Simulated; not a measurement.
# triplet C4H10: levels of theory compared

Aim: a comparison of 6 runs (UHF/STO-3G, UB3LYP/6-31G*, U-wB97X/cc-pVDZ, UB2PLYP/cc-pVDZ, UBLYP/cc-pVDZ, UCCSD(T)/cc-pVDZ) of triplet C4H10. 

The results are computed with an electronic-structure code.

19 further runs of the same task are left out: 19 set aside as unsound or not needed. Runs told in other sessions of the task aren't counted.

**Experimental background.**

The formation enthalpy of gaseous isobutane from the elements is compiled as $-134.5$ kJ/mol at 298 K [1] and $-106.5$ kJ/mol at 0 K [2]. Another compiled figure for 298 K, $-131.59$ kJ/mol [3], is an older one, and $-134.5$ kJ/mol is preferred because it lies close to modern evaluations. The 0 K value is the more direct one to compare with a calculation, once zero-point energy is included: a static atomisation energy exceeds the 0 K one by roughly 3.5 eV. An old compiled combustion enthalpy, $-683.4$ kcal/mol with liquid water as product [13], is too small in magnitude by about 2 kcal/mol.

Compiled bond lengths are 1.535 Å for C–C and 1.113 Å for C–H, the latter an average over inequivalent bonds [8]. Vibrational averaging lengthens C–H by roughly 0.02 Å over its equilibrium value, so the C–C length is the safer comparison. The barrier to methyl rotation about C–C is 16.2 kJ/mol in an old compilation [12].

The dipole moment is given as 0.13 D [5] and 0.132 D [6], both compiled; a calculation should reproduce a small but non-zero moment.

The compiled first ionisation energy, 10.6 eV [9], is near the adiabatic threshold and below the vertical energy. A compiled proton affinity of 683 kJ/mol [11] belongs to an older scale and is several kJ/mol too high. The tertiary C–H bond energy of 92 kcal/mol [10] is also old, and low against the usual 96 kcal/mol.

For hydrogen abstraction by methyl radicals, giving methane and *tert*-butyl, molecular modulation spectroscopy gave an Arrhenius activation energy of $36.6 \pm 0.7$ kJ/mol between 478 and 560 K [7]. This is a temperature slope of the rate, not a saddle-point height.

The measured positron binding energy, from resonant annihilation in low-pressure gas, is $41 \pm 3$ meV [4]. It tests only calculations that treat the positron explicitly, with its correlation to the electrons.

Sources

[1] a printed reference work, on hydrocarbon photochemistry in outer planet atmospheres
[2] a printed reference work, on standard thermodynamic properties of substances
[3] a printed reference work, on heat capacity and heats of formation for combustion
[4] "Effect of chlorination on positron binding to hydrocarbons: experiment and theory" (2021, arXiv:2104.05338)
[5] a printed reference work, on calculated versus experimental dipole moments of hydrocarbons
[6] a printed reference work, on permittivity and dipole moments of gases
[7] a printed reference work, on Arrhenius parameters of methyl radical hydrogen abstraction
[8] a printed reference work, on fitting interatomic potentials for hydrocarbons
[9] a printed reference work, on ionization and energy loss in detector gases
[10] a printed reference work, on gas-phase hydrogen abstraction by radicals from silanes
[11] a printed reference work, on proton affinities in chemical ionization mass spectrometry
[12] a printed reference work, on rotational constants, vibrational frequencies and rotation barriers of molecules
[13] a printed reference work, on heats of combustion of organic compounds

This is context; the session makes no direct comparison.

**1. The system as given**

C4H10: 14 atoms, total charge 0, spin state triplet. As SMILES of the parent species, `CC(C)C`. Geometry: relaxed at PBE0-D4/def2-TZVP. That shape belongs to the parent species and isn't relaxed for this state.

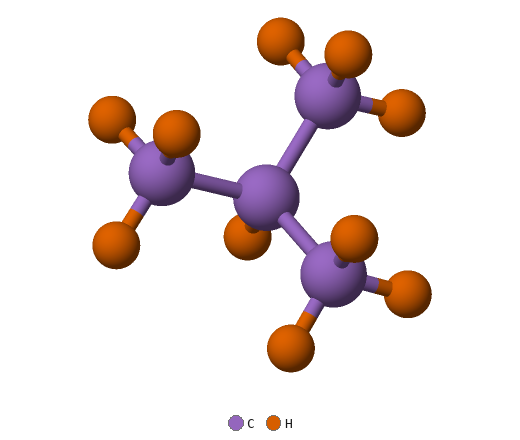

The structure, seen from a chosen angle (carbon purple, hydrogen orange).

**2. The energy at UHF/STO-3G (run 1)**

Input file input.yaml:

```yaml
crystal:
  periodic: [false, false, false]
  atoms:
    - {symbol: C, position_ang: [-0.528370, 1.080000, -0.808920]}
    - {symbol: C, position_ang: [-0.330970, -0.011520, 0.232700]}
    - {symbol: C, position_ang: [0.860230, 0.298630, 1.127250]}
    - {symbol: C, position_ang: [-0.175300, -1.373170, -0.428410]}
    - {symbol: H, position_ang: [-1.399880, 0.879150, -1.437500]}
    - {symbol: H, position_ang: [-0.669220, 2.057790, -0.340860]}
    - {symbol: H, position_ang: [0.345540, 1.148760, -1.465090]}
    - {symbol: H, position_ang: [-1.228540, -0.042820, 0.863800]}
    - {symbol: H, position_ang: [1.782960, 0.340450, 0.539160]}
    - {symbol: H, position_ang: [0.991830, -0.466790, 1.896530]}
    - {symbol: H, position_ang: [0.742690, 1.262900, 1.628620]}
    - {symbol: H, position_ang: [-0.061790, -2.167040, 0.314470]}
    - {symbol: H, position_ang: [0.711290, -1.390300, -1.070820]}
    - {symbol: H, position_ang: [-1.040470, -1.616040, -1.050900]}
basis:
  gaussian:
    orbitals: STO-3G
magnetization:
  spin_polarized: true
  initial_magnetization: 2
hamiltonian:
  xc: hf
accuracy: high
output: {orbitals: {seedname: orbitals}}
```

Started as:

```sh
$ dft run input.yaml --threads 1 --pin off --max-ram 3480MiB --events-out events.jsonl --progress --plain --runs-dir runs
```

Standard output:

```text
Warning: RAYON_NUM_THREADS=1 ignored (pool sized by the plan → 1); use --threads N
Functional definition: HF
  name "HF"
  exchange = exact_x
  correlation = 0
644 factors; integrals over basis functions are off by at most 4.2e-9 eV
mean field evaluation 1: about -4210.2559 eV, gradient 1.1e1 eV
mean field evaluation 2: about -4210.5929 eV, gradient 1.1e1 eV
mean field evaluation 4: about -4212.2126 eV, gradient 2.4e0 eV
mean field evaluation 8: about -4212.4577 eV, gradient 1.4e0 eV
mean field evaluation 16: about -4214.2761 eV, gradient 2.8e-1 eV
mean field evaluation 32: about -4214.5796 eV, gradient 1.5e-4 eV
mean field evaluation 64: about -4213.4144 eV, gradient 2.3e0 eV
mean field -4214.57957152 eV, -154.8829425086 hartree, gradient 2.3e-8 eV, S^2 2.010825; 2 other end points of the search recorded, 0 dependent functions left out
reference -4214.57957152 eV, -154.8829425086 hartree; 18, 16 occupied and 12, 14 virtual orbitals, 644 factors
Total energy: -4214.57957152 eV, -154.8829425086 hartree
```

Wall time 0.74 s (1 thread of Arm Neoverse V2, shared host).

**3. A single-point energy at UB3LYP/6-31G(d) (Cartesian functions) (run 2)**

Changes to input.yaml since step 2:

```diff
@@ -1 +1,3 @@
+basis:
+  gaussian: {orbitals: "6-31G*"}
 crystal:
@@ -17,10 +19,4 @@
     - {symbol: H, position_ang: [-1.040470, -1.616040, -1.050900]}
-basis:
-  gaussian:
-    orbitals: STO-3G
-magnetization:
-  spin_polarized: true
-  initial_magnetization: 2
-hamiltonian:
-  xc: hf
+magnetization: {spin_polarized: true, initial_magnetization: 2}
+hamiltonian: {xc: {name: B3LYP}}
 accuracy: high
```

Started as:

```sh
$ dft run input.yaml --threads 1 --pin off --max-ram 3480MiB --events-out events.jsonl --progress --plain --runs-dir runs
```

Standard output:

```text
Warning: RAYON_NUM_THREADS=1 ignored (pool sized by the plan → 1); use --threads N
Functional definition: B3LYP
  name "B3LYP"
  parameter a0 = 0.2
  parameter ax = 0.72
  parameter ac = 0.81
  exchange = (1 - a0 - ax)*slater_x + ax*b88_x + a0*exact_x
  correlation = (1 - ac)*vwn_rpa_c + ac*lyp_c
2023 factors; integrals over basis functions are off by at most 3.2e-9 eV
mean field evaluation 1: about -4294.7625 eV, gradient 3.8e1 eV
mean field evaluation 2: about -4292.6451 eV, gradient 4.3e1 eV
mean field evaluation 4: about -4301.8425 eV, gradient 2.7e0 eV
mean field evaluation 8: about -4302.1494 eV, gradient 3.4e-1 eV
mean field evaluation 16: about -4302.1546 eV, gradient 5.9e-3 eV
mean field evaluation 32: about -4302.1546 eV, gradient 5.7e-6 eV
mean field evaluation 64: about -4301.8969 eV, gradient 4.9e0 eV
mean field -4302.15462038 eV, -158.1012661939 hartree, gradient 5.3e-8 eV, S^2 2.002706; 8 other end points of the search recorded, 0 dependent functions left out
reference -4302.15466280 eV, -158.1012677529 hartree; 18, 16 occupied and 62, 64 virtual orbitals, 2023 factors
Total energy: -4302.15466280 eV, -158.1012677529 hartree
```

Run time: 50 s. Hardware: 1 thread of Arm Neoverse V2, shared host; peak memory 0.39 GiB.

Runs 3 to 5 aren't shown in full; the table further down has their settings and results.

**4. A single-point energy at UCCSD(T)/cc-pVDZ (run 6)**

Changes to input.yaml since step 3:

```diff
@@ -1,3 +1 @@
-basis:
-  gaussian: {orbitals: "6-31G*"}
 crystal:
@@ -19,5 +17,7 @@
     - {symbol: H, position_ang: [-1.040470, -1.616040, -1.050900]}
+basis:
+  gaussian: {orbitals: cc-pVDZ}
 magnetization: {spin_polarized: true, initial_magnetization: 2}
-hamiltonian: {xc: {name: B3LYP}}
+correlation: {method: ccsd_t, frozen_orbitals: {C: 1, H: 0}}
 accuracy: high
-output: {orbitals: {seedname: orbitals}}
+scf: {omitted_lower_state_checks: [cluster_reference, increment]}
```

Started as:

```sh
$ dft run input.yaml --threads 1 --pin off --max-ram 3480MiB --events-out events.jsonl --progress --plain --runs-dir runs
```

Standard output:

```text
Warning: RAYON_NUM_THREADS=1 ignored (pool sized by the plan → 1); use --threads N
[... 15 lines left out ...]
4 core orbitals not correlated: weight in the atoms' cores, before any rotation towards them, 1.000 or more for the frozen orbitals, at most 0.000 for the correlated occupied ones
[... 37 lines left out ...]
Total energy: -4289.13151487 eV, -157.6226758937 hartree
Checks for a lower state left out: cluster_reference, increment
```

Run time: 4.2 min. Hardware: 1 thread of Arm Neoverse V2, shared host; peak memory 2.1 GiB.

**5. The series**

| run | level | Cartesian functions | frozen core orbitals | energy (Eh) | ⟨S²⟩ | wall time |
| --- | --- | --- | --- | --- | --- | --- |
| 1 | UHF/STO-3G | no | – | -154.882943 | 2.011 | 0.74 s |
| 2 | UB3LYP/6-31G* (Cartesian functions) | yes | – | -158.101268 | 2.003 | 50 s |
| 3 | U-wB97X/cc-pVDZ | no | – | -158.054469 | 2.004 | 2.5 min |
| 4 | UB2PLYP/cc-pVDZ | no | 4 | -157.908375 | 2.005 | 36 s |
| 5 | UBLYP/cc-pVDZ | no | – | -158.017561 | 2.002 | 43 s |
| 6 | UCCSD(T)/cc-pVDZ | no | 4 | -157.622676 | 2.009 | 4.2 min |

**6. Summary of results**

| quantity | value |
| --- | --- |
| run 6: total energy | -157.62268 Eh |
| run 6: correlation energy (4 core orbitals frozen) | -668.0 mEh |
| run 6: (T) correction | -22.16 mEh |
| run 6: ⟨S²⟩ of the reference determinant | 2.009 |
| run 6: T1 diagnostic | 0.041 |

In words: Totals of different functionals can't be ranked against each other. In run 1 the basis is minimal, so the values are rough. All runs together took 8.9 min, the longest 4.2 min.
